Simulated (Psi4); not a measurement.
# doublet C4H4O+: UB3LYP/6-31G(d) (Cartesian functions)

Aim: energy and gradient of doublet C4H4O+. Input form: a QCSchema input.

Program for the calculation: Psi4 1.11.

1 further run of the same task is left out (set aside as unsound or not needed).

## Step 1: Starting point

The species is C4H4O+ (9 atoms), meant as a doublet with charge +1. As SMILES of the parent species, `c1ccoc1`. The coordinates come from a PBE0-D4/def2-TZVP relaxation. That shape belongs to the parent species and isn't relaxed for this state.

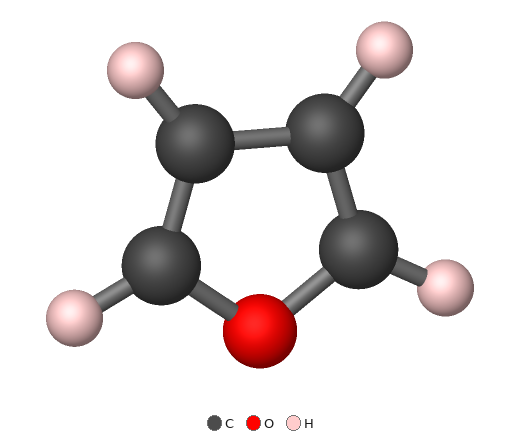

The structure, seen from a chosen angle (carbon dark grey, oxygen red, hydrogen pink).

## Step 2: Energy and gradient at UB3LYP/6-31G(d) (Cartesian functions)

c4h4o.json

```json
{
 "schema_name": "qcschema_input",
 "schema_version": 1,
 "molecule": {
  "schema_name": "qcschema_molecule",
  "schema_version": 2,
  "symbols": ["C", "C", "C", "O", "C", "H", "H", "H", "H"],
  "geometry": [0.53120201, 1.84701831, -0.15873699, 1.54504008, -0.47016386, -1.09528526, -0.00094486, -2.31453656, -0.23168042, -1.89161585, -1.317895, 1.16482718, -1.54447316, 1.21150342, 1.19222821, 1.25402226, 3.72861862, -0.45523502, 3.20176297, -0.7224423, -2.25406532, -0.01247219, -4.33994502, -0.43595982, -2.91509152, 2.29034806, 2.2417821],
  "molecular_charge": 1,
  "molecular_multiplicity": 2,
  "fix_symmetry": "c1"
 },
 "driver": "gradient",
 "model": {
  "method": "b3lyp",
  "basis": "6-31G*"
 },
 "keywords": {
  "reference": "uks",
  "puream": false,
  "e_convergence": 1e-09,
  "d_convergence": 1e-08,
  "scf_type": "pk",
  "dft_radial_points": 99,
  "dft_spherical_points": 590,
  "maxiter": 200,
  "scf_properties": ["MAYER_INDICES", "DIPOLE", "QUADRUPOLE"]
 }
}
```

Run with:

```console
$ psi4 --qcschema c4h4o.json -n 1 --memory 1600MB
```

Q: Predict the results. Wanted: total energy; HOMO energy; LUMO energy; ⟨S²⟩; largest force on an atom.

Answer, from the run:

Level: UB3LYP/6-31G* (Cartesian functions).

```
                          quantity          value
                      total energy  -229.70072 Eh
HOMO energy (highest over α and β)      -14.23 eV
 LUMO energy (lowest over α and β)      -11.26 eV
                              ⟨S²⟩          0.759
          largest force on an atom     3.372 eV/Å
```

**Sources of the measured values.**

Furan is a planar aromatic ring of four carbon atoms and one oxygen, with C₂ᵥ symmetry. The atoms are numbered from oxygen, so that C2 and C5 are the α carbons and C3 and C4 the β carbons.

A compiled substitution structure from microwave spectroscopy has C–O bonds of 1.362 Å, C2–C3 bonds of 1.361 Å, a C3–C4 bond of 1.431 Å and a C–O–C angle of 106.6° [6]. Substitution lengths contain residual vibrational effects and can differ from equilibrium ones by a few thousandths of an ångström. The C3–C4 bond is clearly the longest in the ring, but the 0.001 Å between C–O and C2–C3 does not settle their order at equilibrium. The electric dipole moment is given in a reference work as 0.66 D [5].

The first ionisation energy is listed in reference works as 8.88 eV [2] and 8.883 eV [3], which are the same to within rounding. A compiled O 1s binding energy from X-ray photoelectron spectroscopy is 539.4 ± 0.2 eV [4].

At the carbon K-edge, the static X-ray absorption spectrum of un-pumped furan gas, taken in transmission with an attosecond high-harmonic source, has a double peak at about 285.6 and 286.5 eV [7]. The two peaks are assigned to C 1s → π* transitions of the two inequivalent kinds of carbon [7]. They are excitation energies, to be compared with core-excited states and not with C 1s ionisation energies. Their separation is about 0.9 eV.

Positrons bind to the molecule with an energy of 52 ± 5 meV, derived from the shift of the C–H stretch resonance in the energy-resolved annihilation spectrum of the gas [1].

Sources

[1] "Positron annihilation and binding in aromatic and other ring molecules" (2023, arXiv:2312.02779)
[2] a printed reference work, on atmospheric pressure photoionization in mass spectrometry
[3] a printed reference work, on ionisation energies and formation enthalpies of molecules
[4] a printed reference work, on core-level binding energies of small gas molecules
[5] a printed reference work, on electric dipole moments of carbon-containing molecules
[6] a printed reference work, on microwave structures of aromatic five-membered ring molecules
[7] "Non-Adiabatic Electronic and Vibrational Ring-Opening Dynamics resolved with Attosecond Core-Level Spectroscopy" (2022, arXiv:2209.04330)

Run time: the Psi4 run behind this (9 atoms in its input) needed 32 s of wall time on one thread of Intel Xeon Platinum 8488C (Sapphire Rapids). The host was shared with other jobs.
